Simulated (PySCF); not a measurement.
**Br2 (bromine) at 4 levels**

Aim: a comparison of 4 runs (HF/STO-3G, HF/3-21G, B3LYP/6-31G*, SCS-MP2/aug-cc-pVTZ) of Br2 (bromine). The job is set up through a Python script.

The calculation is run with PySCF 2.14.0.

**What is known from experiment.**

Measured properties of the free Br₂ molecule

All values concern gaseous Br₂, and all except those from [15] are compiled in reference works. The equilibrium bond length of the ground state, from molecular spectroscopy, is 228.10 pm [2]. The rotational constants are Bₑ = 0.082107 cm⁻¹ and B₀ = 0.081948 cm⁻¹ [6]. For ⁷⁹Br₂ the harmonic wavenumber ωₑ is 325.321 cm⁻¹ from molecular spectroscopy [2] and 325.26 ± 0.1 cm⁻¹ from resonance Raman scattering of the gas [7]. Another compiled harmonic value is 323.2 cm⁻¹ [8]. The isotopologue matters at this level, since ωₑ of ⁷⁹Br⁸¹Br lies about 2 cm⁻¹ below that of ⁷⁹Br₂.

The spectroscopic dissociation energy D₀ is 1.9707 eV [2]. Spin-orbit coupling stabilises the separated atoms more than the molecule and lowers this energy by roughly 0.3 eV, which is decisive for a calculation that omits it; zero-point motion takes off a further 0.02 eV. At 298 K the bond dissociation energy is given as 46.1 kcal/mol [1] and 193 kJ/mol [3], which agree after conversion.

The formation enthalpy of the gas is 30.91 kJ/mol at 298 K, relative to liquid bromine [4], and 10.922 ± 0.03 kcal/mol at 0 K [5], where the stable element is solid. Both therefore include the cohesion of a condensed phase.

The first ionisation potential is 10.52 eV [12], and the average dipole polarizability is 7.02 × 10⁻²⁴ cm³ [11].

Two Rydberg states were reached from the ground state by (2+1) REMPI in a supersonic jet in helium, at a rotational temperature of about 25 K. The v = 1 level of [²Π₁/₂]c 5d; 0g⁺ was excited at a two-photon energy of about 81405 cm⁻¹ [15]. For the v = 2 level of [²Π₃/₂]c 6d; 0g⁺ the one-photon energy was 40666.5 cm⁻¹ [15], and the transition takes two such photons. These are energies of single vibronic levels, not vertical excitation energies.

Two other bond lengths are 2.284 Å [10] and an average length of 2.286 Å [9]; the equilibrium length above is the one to compare with a calculated energy minimum.

The electron affinity is less certain. It is given as 2.6 eV [14] and 2.53 eV [13], the latter an older value that later measurements place slightly lower.

An absorption maximum of 483 nm is given for ⁷⁹Br₂ [7]. It belongs to the ³Π(0u⁺) component and is not the maximum of the visible band as a whole, which lies near 415 nm.

Sources

[1] a printed reference work, on bond dissociation energies of gaseous molecules
[2] a printed reference work, on vibration-rotation spectra and constants of diatomic molecules
[3] a printed reference work, on chemical bond energies of small molecules
[4] a printed reference work, on standard thermodynamic data and third law
[5] a printed reference work, on enthalpies of formation of small gas molecules
[6] a printed reference work, on rotational constants and moments of inertia of molecules
[7] a printed reference work, on resonance Raman spectroscopy of diatomic species
[8] a printed reference work, on vibrational spectra and constants of diatomic molecules
[9] a printed reference work, on bond lengths and bond energies of small molecules
[10] a printed reference work, on preparation and properties of halogen fluorides
[11] a printed reference work, on average electric dipole polarizabilities of molecules
[12] a printed reference work, on ionic radii, ionisation potentials and electron affinities
[13] a printed reference work, on electron affinities and ionization energies of molecules
[14] a printed reference work, on molecular dipole moments, polarizabilities and electron affinities
[15] "Predissociation Dynamics of Br2 in the [2Π1/2]c5d; 0g+ and [2Π3/2]c6d; 0g+ Rydberg States by Velocity Map Imaging Study" (2022, doi:10.1021/acsomega.2c02921)

This is context; the session makes no direct comparison.

### Step 1. Starting point

The species is Br2 (2 atoms), meant as a singlet with charge 0. SMILES: `BrBr`. The Br1–Br2 distance was set to 2.966 Å, away from the relaxed value.

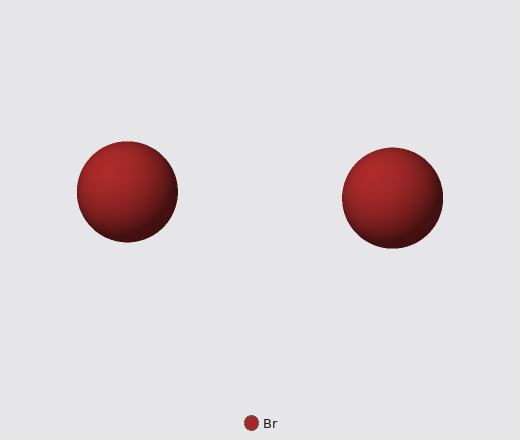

Viewed from a chosen angle; bromine red.

### Step 2. The energy at HF/STO-3G (run 1)

Contents of input.py:

```python
from pyscf import gto

system = gto.Mole()
system.atom = 'Br 1.556768 -0.520624 0.797632; Br -0.972980 0.325390 -0.498520'
system.max_memory = 1860
system.basis = 'sto-3g'
system.spin = 0
system.verbose = 3
system.build()

calc0 = system.RHF()
calc0.conv_tol = 1e-10
calc0.kernel()
if not calc0.converged:
    calc0 = calc0.newton().run(calc0.mo_coeff, calc0.mo_occ)

e_tot = calc0.e_tot
print('E = %.10f Eh' % e_tot)
```

Command:

```bash
OMP_NUM_THREADS=1 python input.py
```

Log:

```text
converged SCF energy = -5089.2254874722
E = -5089.2254874722 Eh
```

Run time: 0.73 s. Hardware: 1 thread of Arm Neoverse V2, shared host; peak memory 0.12 GiB.

### Step 3. A single-point energy at HF/3-21G (run 2)

Contents of mol.xyz:

```xyz
2

Br     1.556768    -0.520624     0.797632
Br    -0.972980     0.325390    -0.498520
```

Contents of calc.py:

```python
from pyscf import gto, scf

mol = gto.Mole()
mol.atom = 'mol.xyz'
mol.max_memory = 1860
mol.verbose = 3
mol.basis = '3-21g'
mol.build()

mf = scf.RHF(mol)
mf.conv_tol = 1e-10
mf.kernel()
if not mf.converged:
    mf = mf.newton().run(mf.mo_coeff, mf.mo_occ)

energy = mf.e_tot
print('E = %.10f Eh' % energy)
```

Command:

```bash
OMP_NUM_THREADS=1 python calc.py
```

Log:

```text
converged SCF energy = -5120.03719916565
E = -5120.0371991656 Eh
```

It took 0.61 s on 1 thread of Arm Neoverse V2, shared host; peak memory 0.1 GiB.

### Step 4. The energy at B3LYP/6-31G(d) (spherical functions) (run 3)

Contents of job.py:

```python
from pyscf import gto, dft

mol = gto.M(
    atom='''
Br     1.556768    -0.520624     0.797632
Br    -0.972980     0.325390    -0.498520
''',
    basis='6-31g*',
    spin=0,
    verbose=4,
    max_memory=1860,
)

mf = dft.RKS(mol)
mf.xc = 'b3lyp'
mf.grids.level = 5
mf.conv_tol = 1e-10
mf.kernel()
if not mf.converged:
    mf = mf.newton().run(mf.mo_coeff, mf.mo_occ)

energy = mf.e_tot
print('E = %.10f Eh' % energy)
```

Command:

```bash
OMP_NUM_THREADS=1 python job.py
```

Log:

```text
PySCF version 2.14.0

[... 66 lines left out ...]
converged SCF energy = -5147.69091055852
E = -5147.6909105585 Eh
```

Run time: 5.4 s. Hardware: 1 thread of Arm Neoverse V2, shared host; peak memory 0.31 GiB.

### Step 5. The energy at SCS-MP2/aug-cc-pVTZ (run 4)

Contents of input.xyz:

```xyz
2

Br     1.556768    -0.520624     0.797632
Br    -0.972980     0.325390    -0.498520
```

Contents of calc.py:

```python
from pyscf import gto, mp

mol = gto.M(
    atom='input.xyz',
    max_memory=1860,
    basis='aug-cc-pvtz',
    verbose=3,
)

mf = mol.RHF()
mf.conv_tol = 1e-10
mf.kernel()
if not mf.converged:
    mf = mf.newton().run(mf.mo_coeff, mf.mo_occ)

pt = mp.MP2(mf, frozen=18).run()
e_tot = mf.e_tot + 1.2 * pt.e_corr_os + pt.e_corr_ss / 3
print('E(%s) = %.9f' % ('SCS-MP2', e_tot))
```

Command:

```bash
OMP_NUM_THREADS=1 python calc.py
```

Log:

```text
converged SCF energy = -5144.84718015103
E(RMP2) = -5145.31941694441  E_corr = -0.472236793385781
E(SCS-RMP2) = -5145.29963798609  E_corr = -0.452457835060178
E(SCS-MP2) = -5145.299637986
```

It took 6.6 s on 1 thread of Arm Neoverse V2, shared host; peak memory 0.39 GiB.

### Step 6. All runs side by side

```
run                               level  integration grid  frozen core orbitals   energy (Eh)  dipole moment (D) of the reference  HOMO energy (eV)  LUMO energy (eV)  wall time
  1                           HF/STO-3G                 –                     –  -5089.225487                                0.00             -8.76              0.06     0.73 s
  2                            HF/3-21G                 –                     –  -5120.037199                                0.00            -11.55             -2.89     0.61 s
  3  B3LYP/6-31G* (spherical functions)                 5                     –  -5147.690911                                0.00             -8.53             -6.64      5.4 s
  4                 SCS-MP2/aug-cc-pVTZ                 –                    18  -5145.299638                                0.00            -11.98             -3.26      6.6 s
```

### Step 7. Results

| quantity | value |
| --- | --- |
| run 4: total energy | -5145.29964 Eh |
| run 4: dipole moment (Hartree–Fock density) | 0.00 D |
| run 4: HOMO energy (Hartree–Fock orbitals) | -11.98 eV |
| run 4: LUMO energy (Hartree–Fock orbitals) | -3.26 eV |
| run 4: HOMO–LUMO gap (Hartree–Fock orbitals) | 8.72 eV |
| run 4: correlation energy (18 core orbitals frozen) | -452.5 mEh |

Over runs 1, 2, 3 the HOMO–LUMO gap runs from 1.90 eV (B3LYP/6-31G*) to 8.82 eV (HF/STO-3G). The two ends differ in method and basis. In run 1 the basis is minimal, so the values are rough. All runs together took 13 s, the longest 6.6 s.
